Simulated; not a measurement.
# GaAs: Se on an As site, part 2 of 4

A defect calculation: Se on an As site in GaAs, supercell of 54 sites, in the charges +1, 0.

DFT LDA, scalar-relativistic, plane waves, PAW. Earlier steps stand in the parts before.

### 7 Checking the result

The run converged and reported no error, with warnings (seeded moment not kept). Its log warns: «the starting moments were not kept: the SCF closed with an absolute magnetisation of 2.7e-6 μB, where they sum to 40 μB in size (2 sites) ...»

Look at the input: magnetization.spin_polarized is true; magnetization.initial_magnetization is 40. The risk: unrealistic starting moment. The run ends with a total moment of 0.00 μB. Here it did no harm, as the sound run's energy shows (within 1 meV an atom).

To undo it: delete magnetization.spin_polarized and magnetization.initial_magnetization (the default then holds).

| run | ending | energy change | pressure (GPa) | gap (eV) | force (eV/Å) | cycles | time |
| --- | --- | --- | --- | --- | --- | --- | --- |
| step 5 | converged | 0 | 0.0 | 0.49 | 0.00 | - | 3.9 s |
| altered | converged | 0.0 meV/atom | 0.0 | 0.49 | 0.00 | 16 | 11 s |

With the changed spin polarisation the energy stays within 0.5 meV/atom: no moment survives, so both runs end on the same non-magnetic state.

### 8 Band edges over the zone of the host

Input file input.yaml:

```yaml
crystal:
  lattice:
    - [0.0, 2.8016907855, 2.8016907855]
    - [2.8016907855, 0.0, 2.8016907855]
    - [2.8016907855, 2.8016907855, 0.0]
  atoms:
    - { symbol: Ga, position: [0.0, 0.0, 0.0] }
    - { symbol: As, position: [0.75, 0.75, 0.75] }
basis:
  ecutwfc: 420
  xc_grid: 2
kpoints:
  mp_grid: { grid: [12, 12, 12] }
  band_path: { path: [VBM, CBM], npoints: 2 }
hamiltonian:
  xc: lda
scf:
  occupations: { method: gaussian, width: 0.02 }
output:
  forces: true
  stress: true
  eigenvalues: true
```

The run is started by

```
> dft run input.yaml --threads 8 --pin off --max-ram 20480MiB --backend cpu --events-out ev --progress --plain --runs-dir out
```

Output (excerpt; [...] marks lines left out):

```text
[...]
SCF converged after 6 iterations
Free energy (F): -8481.297564 eV
[...]
E sigma→0 (E₀):  -8481.297564 eV
Fermi energy:    8.481528 eV
[...]
--- Forces (eV/Å), atoms counted from 1 ---
  atom   1  Ga    -0.00000000    -0.00000000     0.00000000
  atom   2  As     0.00000000     0.00000000    -0.00000000
[...]
--- Stress (GPa, compression-positive) ---
       -0.005717       0.000000      -0.000000
        0.000000      -0.005717       0.000000
       -0.000000       0.000000      -0.005717
  P = ⅓ Tr σ = -0.0057 GPa (-0.057 kbar)
--- Band table (eV; the first three rows and the last of 72) ---
  k-point 0: bands = ["-27.0885", "-27.0885", "-27.0885", "-27.0775", "-27.0775", "-6.7097", "-6.7097", "-6.7097", "-6.6249", "-6.6249", "-4.7399", "8.2379", "8.2379", "8.2379", "8.7242", "11.9334", "11.9334", "11.9334"]
[...]
```

It took 4 s on 8 threads of Intel Xeon at 2.50GHz (Skylake/Cascade Lake), shared host; peak memory 0.46 GiB.

Valence top (0.000, 0.000, 0.000), conduction bottom (0.000, 0.000, 0.000) in fractional k; the gap is 0.486 eV.

### 9 Screening of the host, by linear response

Input file input.yaml:

```yaml
crystal:
  lattice:
    - [0.0, 2.8016907855, 2.8016907855]
    - [2.8016907855, 0.0, 2.8016907855]
    - [2.8016907855, 2.8016907855, 0.0]
  atoms:
    - { symbol: Ga, position: [0.0, 0.0, 0.0] }
    - { symbol: As, position: [0.75, 0.75, 0.75] }
basis:
  ecutwfc: 420
kpoints:
  mp_grid: { grid: [8, 8, 8] }
hamiltonian:
  xc: lda
scf:
  occupations: { method: fixed }
output: {}
phonons:
  method: dfpt
  dielectric: true
  rigid_motions: translations
```

The run is started by

```
> dft run input.yaml --threads 8 --pin off --max-ram 20480MiB --backend cpu --events-out ev --progress --plain --runs-dir out
```

Output:

```text
Warning: RAYON_NUM_THREADS=8 ignored (pool sized by the plan → 8); use --threads N
Engine: dft, x86_64-unknown-linux-gnu
Pseudopotentials: kind: paw
Pseudopotential: Ga, paw, valence charge 13, recommended cutoff 420 eV (normal), Ga.paw
Pseudopotential: As, paw, valence charge 15, recommended cutoff 420 eV (normal), As.paw
Functional definition: SPW92
  exchange = slater_x
  correlation = pw_c
Crystal: 2 atoms, lattice volume = 43.984 Å³
Basis set: ecut = 420 eV, 869 PW (Γ), exchange–correlation on 54×54×54 points (8 copies of the dense FFT grid, shifted against one another)
Bands: 18, of which v1, the nominal top of the filled ones, is band 14 counted from 1 (13 counted from 0)
Symmetry: 24 space group operations
k-points: 95 of 512 (irreducible under 4 space group operations, time reversal used)
Non-local potential: Ga, projectors of the file, l = 0: 2, l = 1: 2, l = 2: 3, l = 3: 1
Non-local potential: As, projectors of the file, l = 0: 2, l = 1: 2, l = 2: 3, l = 3: 1
PAW form: soft (Blöchl's): semilocal exchange-correlation on the pseudo side does not see the compensation charge
PAW frozen core: Ga, regenerated for the run's functional, and the local potential with it (the file was generated under x = pbe(κ = 0.804, μ = 0.2195149727645171), c = pbe(β = 0.06672455060314922))
PAW frozen core: As, regenerated for the run's functional, and the local potential with it (the file was generated under x = pbe(κ = 0.804, μ = 0.2195149727645171), c = pbe(β = 0.06672455060314922))
PAW one-centre angular grid: Ga, 590 points (default); XC on 64 Gauss nodes
PAW one-centre angular grid: As, 590 points (default); XC on 64 Gauss nodes
Initial density: superposition of atomic densities (neutral atoms: chi_scale 0, normalization atom), corrected by the library's trained network
Initial wavefunctions: pseudopotential atomic-orbital guess
Functional: x = slater, c = lda
SCF iter   1: F=—  HF=-8481.295364 eV  |F-HF|=—  |Δ(HF+E_count)|=         —  Δρ=5.04e-3  dr2=7.10e-3  ethr=1.77e-3  ⟨swp⟩=4.8  Hψ=7277  notcnv=0  defer=162
preconditioner: auto → none  [insulator: Δε(μ)=0.459 eV  Ē_g=15.599 eV  n_scr=14 (ndim 8)  ℏωp=23.8 eV  f_vac=0.078  ε∞_Penn≈3.3]
SCF iter   2: F=—  HF=-8481.292457 eV  |F-HF|=—  |Δ(HF+E_count)|=   2.91e-3  Δρ=2.51e-3  dr2=1.04e-3  ethr=2.54e-5  ⟨swp⟩=2.9  Hψ=3915  notcnv=0  defer=180
SCF iter   3: F=—  HF=-8481.292387 eV  |F-HF|=—  |Δ(HF+E_count)|=   7.00e-5  Δρ=6.91e-4  dr2=1.85e-4  ethr=3.71e-6  ⟨swp⟩=2.0  Hψ=2765  notcnv=0  defer=180
SCF iter   4: F=—  HF=-8481.292308 eV  |F-HF|=—  |Δ(HF+E_count)|=   7.86e-5  Δρ=2.57e-4  dr2=1.24e-5  ethr=6.60e-7  ⟨swp⟩=2.0  Hψ=2765  notcnv=0  defer=180
SCF iter   5: F=—  HF=-8481.292306 eV  |F-HF|=—  |Δ(HF+E_count)|=   1.90e-6  Δρ=1.56e-5  dr2=8.77e-8  ethr=4.42e-8  ⟨swp⟩=2.0  Hψ=2201  notcnv=0  defer=1
SCF iter   6: F=—  HF=-8481.292303 eV  |F-HF|=—  |Δ(HF+E_count)|=   3.17e-6  Δρ=4.12e-6  dr2=3.93e-9  ethr=3.13e-10  ⟨swp⟩=2.0  Hψ=2579  notcnv=0
SCF iter   7: F=—  HF=-8481.292303 eV  |F-HF|=—  |Δ(HF+E_count)|=  8.68e-10  Δρ=4.72e-7  dr2=4.78e-11  ethr=1.00e-12  ⟨swp⟩=5.9  Hψ=10269  notcnv=0
SCF iter   8: F=-8481.292303 eV  HF=-8481.292303 eV  |F-HF|=1.82e-12  |Δ(HF+E_count)|=  5.09e-11  Δρ=4.44e-8  dr2=4.82e-13  ethr=1.00e-12  ⟨swp⟩=5.4  Hψ=7441  notcnv=0
SCF 1 converged in 8 iterations: F = -8481.292303 eV  dr2 = 4.82e-13
DFPT response loops at Γ: preconditioner auto → none (the input reference at scf.mixing.eps_inf says where Resta's filter doesn't serve); β = 0.50; Broyden in place of MSR1
── the response to a field inside a basis, on 10×10×10 k-points: an SCF that follows is theirs, and a resumed run solves both again ──
Bands: 15, of which v1, the nominal top of the filled ones, is band 14 counted from 1 (13 counted from 0)
k-points: 110
[... 2 lines left out ...]
Eigensolver: Dense (110 Hₖ)
[... 5 lines left out ...]
SCF 1 converged in 4 iterations: F = -8481.295912 eV  dr2 = 1.53e-8
DFPT response loops at Γ: mixed as the last ones told, above
WARN: field response: ε∞ stands inside a basis, on 10×10×10 points; the force constants stand on the 8×8×8 k-mesh, whose period is 8.76 times the interband length at k = (0.0000, 0.0000, 0.0000), direct gap 0.485 eV, under 14: take them and everything formed from them as unconverged, and compare with a denser kpoints.mp_grid
SCF converged after 8 iterations
Free energy (F): -8481.292303 eV
Harris-Foulkes:  -8481.292303 eV  (|F-HF|=1.82e-12)
Internal energy: -8481.292303 eV  (E = F + TS)
E sigma→0 (E₀):  -8481.292303 eV
Fermi energy:    8.240420 eV
--- Per-component energies (eV) ---
  E_band       = -314.981716
  E_kinetic    = 220.951556
  E_local      = -3887.832290  (includes V_loc(G=0)·N_el)
  E_nonlocal   = -238.556982
  E_hartree    = 1958.306124
  E_xc         = -148.314450
  E_vxc        = -138.899836  (∫ρ·V_xc dr)
  E_paw        = -3666.687472  (= ΣΔE_a)
  E_vpaw       = -187.256343  (= ΣTr[D̂ρ^β])
  E_aug_tail   = -0.000107  (compensation charges beyond the density's cutoff)
  E_ewald      = -2722.962392
  E_core_change = 3.803710  (= ΣΔE_core)
  E_smearing   = -0.000000  (= −TS)
  E_closure    = 0.000000  (closes the sum)
  Σ components = -8481.292303   (vs F -8481.292303, Δ=0.00e0)
--- Band table (eV; the first three rows and the last of 95) ---
  k-point 0: bands = ["-27.0836", "-27.0836", "-27.0836", "-27.0725", "-27.0725", "-6.7114", "-6.7114", "-6.7114", "-6.6266", "-6.6266", "-4.7378", "8.2404", "8.2404", "8.2404", "8.7255", "11.9337", "11.9337", "11.9337"]
  k-point 1: bands = ["-27.0835", "-27.0834", "-27.0834", "-27.0725", "-27.0725", "-6.7266", "-6.7075", "-6.7075", "-6.6269", "-6.6269", "-4.5483", "6.2183", "7.9927", "7.9927", "9.8076", "12.2936", "12.2936", "12.4007"]
  k-point 2: bands = ["-27.0834", "-27.0831", "-27.0831", "-27.0724", "-27.0724", "-6.7596", "-6.6991", "-6.6991", "-6.6264", "-6.6264", "-4.0191", "3.9863", "7.5334", "7.5334", "9.6293", "12.8209", "12.8209", "14.1856"]
  k-point 94: bands = ["-27.0833", "-27.0828", "-27.0815", "-27.0727", "-27.0718", "-6.8195", "-6.6773", "-6.6637", "-6.6384", "-6.6230", "-2.0631", "1.4376", "4.5570", "4.7475", "12.8925", "12.9008", "13.6266", "14.2074"]
--- Phonons (Γ-DFPT): 2 representative perturbations + reference, on 95 of 512 k-points (Σ response iterations 6) ---
  k mesh reduced under 4 symmetry operations, with k and −k counted as one. Each operation leaves every solved perturbation unchanged. A smaller set is not considered because the run solves the response to a homogeneous field
  ASR residual: 4.513e-5 → 0.000e0 eV/Å²; symmetrization residual: 5.272e-6 eV/Å²
  ASR residual per site (eV/Å²): 4.51e-5 3.48e-5
  Γ frequencies (cm⁻¹): 0.00 0.00 0.00 268.90 268.90 268.90
  ε∞ (high-frequency dielectric tensor):
       14.004359    -0.000000    -0.000000
       -0.000000    14.004359     0.000000
       -0.000000     0.000000    14.004359
  ε⁰ (static dielectric tensor: ions relaxed, cell fixed):
       15.825606    -0.000000    -0.000000
       -0.000000    15.825606     0.000000
       -0.000000     0.000000    15.825606
  ε⁰ − ε∞ (ionic part):
        1.821247    -0.000000    -0.000000
       -0.000000     1.821247     0.000000
       -0.000000     0.000000     1.821247
  softest optical mode at Γ: 268.90 cm⁻¹; the repairs (sum rule, projections) moved no ω² at Γ by more than (0.55 cm⁻¹)²
  Born effective charges Z* (e; rows j = field, columns β = displacement):
    site 0:
         2.06185    0.00000    0.00000
        -0.00000    2.06185    0.00000
        -0.00000    0.00000    2.06185
    site 1:
        -2.06185   -0.00000   -0.00000
         0.00000   -2.06185   -0.00000
         0.00000   -0.00000   -2.06185
  Z* charge neutrality: 4.057e-5 e pre-enforcement
  solved inside a basis spanned on kpoints, on 10×10×10 k-points transformed towards the longest dipole: ε∞ is read to err by 4.0e-2, Z* by 1.6e-2 e (field_mesh: kpoints solves on kpoints); Z* is corrected for what the basis lacks
  optical modes at Γ without the LO–TO term, one row a degenerate level:
      ω (cm⁻¹)  modes    IR ((D/Å)²/amu)
        268.90      3             8.1474
  optical modes at Γ + LO–TO along q̂ = [1.0000, 0.0000, 0.0000]:
      ω (cm⁻¹)  modes    IR ((D/Å)²/amu)
        268.90      2             5.4316
        285.86      1             2.7158
  optical modes at Γ + LO–TO along q̂ = [0.0000, 1.0000, 0.0000]:
      ω (cm⁻¹)  modes    IR ((D/Å)²/amu)
        268.90      2             5.4316
        285.86      1             2.7158
  optical modes at Γ + LO–TO along q̂ = [0.0000, 0.0000, 1.0000]:
      ω (cm⁻¹)  modes    IR ((D/Å)²/amu)
        268.90      2             5.4316
        285.86      1             2.7158
```

Wall time 28 s (8 threads of Intel Xeon at 2.50GHz (Skylake/Cascade Lake), shared host); peak memory 0.74 GiB.

The static tensor (mean 15.83) goes into the defect inputs, where it screens the image charges.

### 10 The perfect supercell

Input file input.yaml:

```yaml
crystal:
  lattice:
    - [8.4050723565, 0.0, 8.4050723565]
    - [8.4050723565, 8.4050723565, 0.0]
    - [0.0, 8.4050723565, 8.4050723565]
  atoms:
    - { symbol: Ga, position: [0.0, 0.0, 0.0] }
    - { symbol: Ga, position: [0.0, 0.3333333333, 0.0] }
    - { symbol: Ga, position: [0.0, 0.6666666667, 0.0] }
    - { symbol: Ga, position: [0.3333333333, 0.0, 0.0] }
    - { symbol: Ga, position: [0.3333333333, 0.3333333333, 0.0] }
    - { symbol: Ga, position: [0.3333333333, 0.6666666667, 0.0] }
    - { symbol: Ga, position: [0.6666666667, 0.0, 0.0] }
    - { symbol: Ga, position: [0.6666666667, 0.3333333333, 0.0] }
    - { symbol: Ga, position: [0.6666666667, 0.6666666667, 0.0] }
    - { symbol: Ga, position: [0.0, 0.0, 0.3333333333] }
    - { symbol: Ga, position: [0.0, 0.3333333333, 0.3333333333] }
    - { symbol: Ga, position: [0.0, 0.6666666667, 0.3333333333] }
    - { symbol: Ga, position: [0.3333333333, 0.0, 0.3333333333] }
    - { symbol: Ga, position: [0.3333333333, 0.3333333333, 0.3333333333] }
    - { symbol: Ga, position: [0.3333333333, 0.6666666667, 0.3333333333] }
    - { symbol: Ga, position: [0.6666666667, 0.0, 0.3333333333] }
    - { symbol: Ga, position: [0.6666666667, 0.3333333333, 0.3333333333] }
    - { symbol: Ga, position: [0.6666666667, 0.6666666667, 0.3333333333] }
    - { symbol: Ga, position: [0.0, 0.0, 0.6666666667] }
    - { symbol: Ga, position: [0.0, 0.3333333333, 0.6666666667] }
    - { symbol: Ga, position: [0.0, 0.6666666667, 0.6666666667] }
    - { symbol: Ga, position: [0.3333333333, 0.0, 0.6666666667] }
    - { symbol: Ga, position: [0.3333333333, 0.3333333333, 0.6666666667] }
    - { symbol: Ga, position: [0.3333333333, 0.6666666667, 0.6666666667] }
    - { symbol: Ga, position: [0.6666666667, 0.0, 0.6666666667] }
    - { symbol: Ga, position: [0.6666666667, 0.3333333333, 0.6666666667] }
    - { symbol: Ga, position: [0.6666666667, 0.6666666667, 0.6666666667] }
    - { symbol: As, position: [0.25, 0.25, 0.25] }
    - { symbol: As, position: [0.25, 0.5833333333, 0.25] }
    - { symbol: As, position: [0.25, 0.9166666667, 0.25] }
    - { symbol: As, position: [0.5833333333, 0.25, 0.25] }
    - { symbol: As, position: [0.5833333333, 0.5833333333, 0.25] }
    - { symbol: As, position: [0.5833333333, 0.9166666667, 0.25] }
    - { symbol: As, position: [0.9166666667, 0.25, 0.25] }
    - { symbol: As, position: [0.9166666667, 0.5833333333, 0.25] }
    - { symbol: As, position: [0.9166666667, 0.9166666667, 0.25] }
    - { symbol: As, position: [0.25, 0.25, 0.5833333333] }
    - { symbol: As, position: [0.25, 0.5833333333, 0.5833333333] }
    - { symbol: As, position: [0.25, 0.9166666667, 0.5833333333] }
    - { symbol: As, position: [0.5833333333, 0.25, 0.5833333333] }
    - { symbol: As, position: [0.5833333333, 0.5833333333, 0.5833333333] }
    - { symbol: As, position: [0.5833333333, 0.9166666667, 0.5833333333] }
    - { symbol: As, position: [0.9166666667, 0.25, 0.5833333333] }
    - { symbol: As, position: [0.9166666667, 0.5833333333, 0.5833333333] }
    - { symbol: As, position: [0.9166666667, 0.9166666667, 0.5833333333] }
    - { symbol: As, position: [0.25, 0.25, 0.9166666667] }
    - { symbol: As, position: [0.25, 0.5833333333, 0.9166666667] }
    - { symbol: As, position: [0.25, 0.9166666667, 0.9166666667] }
    - { symbol: As, position: [0.5833333333, 0.25, 0.9166666667] }
    - { symbol: As, position: [0.5833333333, 0.5833333333, 0.9166666667] }
    - { symbol: As, position: [0.5833333333, 0.9166666667, 0.9166666667] }
    - { symbol: As, position: [0.9166666667, 0.25, 0.9166666667] }
    - { symbol: As, position: [0.9166666667, 0.5833333333, 0.9166666667] }
    - { symbol: As, position: [0.9166666667, 0.9166666667, 0.9166666667] }
basis:
  ecutwfc: 420
  xc_grid: 2
kpoints:
  mp_grid: { grid: [2, 2, 2], shift: [0.0, 0.0, 0.0] }
hamiltonian:
  xc: lda
scf:
  occupations: { method: gaussian, width: 0.02 }
output:
  forces: true
  stress: true
  eigenvalues: true
```

The run is started by

```
> dft run input.yaml --threads 8 --pin off --max-ram 20480MiB --backend cpu --events-out ev --progress --plain --runs-dir out
```

Output (excerpt; [...] marks lines left out):

```text
Warning: RAYON_NUM_THREADS=8 ignored (pool sized by the plan → 8); use --threads N
[...]
Pseudopotentials: kind: paw
Pseudopotential: Ga, paw, valence charge 13, recommended cutoff 420 eV (normal), Ga.paw
Pseudopotential: As, paw, valence charge 15, recommended cutoff 420 eV (normal), As.paw
Functional definition: SPW92
[...]
Crystal: 54 atoms, lattice volume = 1187.557 Å³
[...]
  atom   4  Ga     0.00000000     0.00000000     0.00000000
  atom   5  Ga     0.00000000     0.00000000     0.00000000
  atom   6  Ga     0.00000000     0.00000000     0.00000000
  atom   7  Ga     0.00000000     0.00000000     0.00000000
  atom   8  Ga     0.00000000     0.00000000     0.00000000
[...]
--- Stress (GPa, compression-positive) ---
       -0.046648      -0.000000      -0.000000
       -0.000000      -0.046648      -0.000000
       -0.000000      -0.000000      -0.046648
  P = ⅓ Tr σ = -0.0466 GPa (-0.466 kbar)
--- Band table (eV) ---
[...]
```

Wall time 32 s (8 threads of Intel Xeon at 2.50GHz (Skylake/Cascade Lake), shared host); peak memory 6.7 GiB.

The supercell's rows, in vectors of the relaxed cell: 0 3 0; 0 0 3; 3 0 0.

### 11 The defect cell

The atom at (0.250, 0.250, 0.250) of the supercell is replaced. A small random displacement (spread 0.06 Å) lets the symmetry of the site break. Its neighbours are 4 Ga at 2.43 Å.

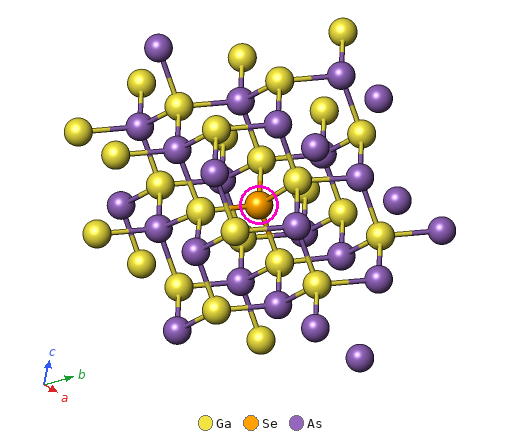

The defect cell at the start, seen slightly off an axis (gallium yellow, selenium orange, arsenic purple). The defect atom is ringed. Each atom of the cell is drawn once, in a box centred on the defect.

### 12 Relaxing the defect, charge 0

input.yaml: that of step 10 with these lines changed.

```diff
@@ -10,3 +10,3 @@
     - { symbol: Ga, position: [0.3333333333, 0.0, 0.0] }
-    - { symbol: Ga, position: [0.3333333333, 0.3333333333, 0.0] }
+    - { symbol: Ga, position: [0.338319077, 0.331724021, -0.003255078], spin: 0.2 }
     - { symbol: Ga, position: [0.3333333333, 0.6666666667, 0.0] }
@@ -16,6 +16,6 @@
     - { symbol: Ga, position: [0.0, 0.0, 0.3333333333] }
-    - { symbol: Ga, position: [0.0, 0.3333333333, 0.3333333333] }
+    - { symbol: Ga, position: [-0.0024329135, 0.3358028467, 0.3300055691], spin: 0.2 }
     - { symbol: Ga, position: [0.0, 0.6666666667, 0.3333333333] }
-    - { symbol: Ga, position: [0.3333333333, 0.0, 0.3333333333] }
-    - { symbol: Ga, position: [0.3333333333, 0.3333333333, 0.3333333333] }
+    - { symbol: Ga, position: [0.347403763, 0.0064301867, 0.3226355599], spin: 0.2 }
+    - { symbol: Ga, position: [0.3190969307, 0.3354289555, 0.3366140563], spin: 0.2 }
     - { symbol: Ga, position: [0.3333333333, 0.6666666667, 0.3333333333] }
@@ -33,3 +33,3 @@
     - { symbol: Ga, position: [0.6666666667, 0.6666666667, 0.6666666667] }
-    - { symbol: As, position: [0.25, 0.25, 0.25] }
+    - { symbol: Se, position: [0.2630402731, 0.2447832607, 0.2465422003], spin: 0.2 }
     - { symbol: As, position: [0.25, 0.5833333333, 0.25] }
@@ -60,2 +60,10 @@
     - { symbol: As, position: [0.9166666667, 0.9166666667, 0.9166666667] }
+  host:
+    lattice:
+      - [0.0, 2.8016907855, 2.8016907855]
+      - [2.8016907855, 0.0, 2.8016907855]
+      - [2.8016907855, 2.8016907855, 0.0]
+    atoms:
+      - { symbol: Ga, position: [0.0, 0.0, 0.0] }
+      - { symbol: As, position: [0.75, 0.75, 0.75] }
 basis:
@@ -71,3 +79,13 @@
   forces: true
-  stress: true
+  stress: false
   eigenvalues: true
+  populations: true
+  charged_corrections:
+    defect_position: [0.25, 0.25, 0.25]
+    epsilon: [[15.8256, 0.0, 0.0], [0.0, 15.8256, 0.0], [0.0, 0.0, 15.8256]]
+magnetization:
+  spin_polarized: true
+relax:
+  adjacent_minimum: "off"
+  f_tol: 0.025
+  max_steps: 45
```

The run is started by

```
> dft run input.yaml --threads 8 --pin off --max-ram 20480MiB --backend cpu --events-out ev --progress --plain --runs-dir out
```

Output (excerpt; [...] marks lines left out):

```text
Warning: RAYON_NUM_THREADS=8 ignored (pool sized by the plan → 8); use --threads N
[...]
Pseudopotentials: kind: paw
Pseudopotential: Ga, paw, valence charge 13, recommended cutoff 420 eV (normal), Ga.paw
Pseudopotential: Se, paw, valence charge 16, recommended cutoff 420 eV (normal), Se.paw
Pseudopotential: As, paw, valence charge 15, recommended cutoff 420 eV (normal), As.paw
Functional definition: SPW92
[...]
Crystal: 54 atoms, lattice volume = 1187.557 Å³
[...]
WARN: the starting moments were not kept: the SCF closed with an absolute magnetisation of 6.0e-5 μB, where they sum to 1 μB in size (5 sites). That is at most 0.1 of that sum. Measured as dr2_m measures the in/out step, that magnetisation stands 3.5e-11 eV from none, at or under the [...]
SCF converged after 6 iterations
Magnetization: -0.0000 μB (378.5000 up, 378.5000 down)
Absolute magnetization: 0.0000 μB (∫|ρ↑−ρ↓|, with the PAW one-centre terms)
Spin contamination: 0.0000 ħ² per cell (⟨S²⟩ above its minimum at these occupations)
[...]
Free energy (F): -229603.737459 eV
[...]
E sigma→0 (E₀):  -229603.734235 eV
Entropy (-TS):   -0.006448 eV (-0.119 meV/atom)
Fermi energy:    9.111192 eV
[...]
--- Forces (eV/Å), atoms counted from 1 ---
  atom   1  Ga     0.00075097    -0.00246340     0.00455775
  atom   2  Ga    -0.00528560    -0.00126970     0.00396941
  atom   3  Ga     0.00403505     0.00198339     0.00501395
```

(Part 2 of 4 ends here.)
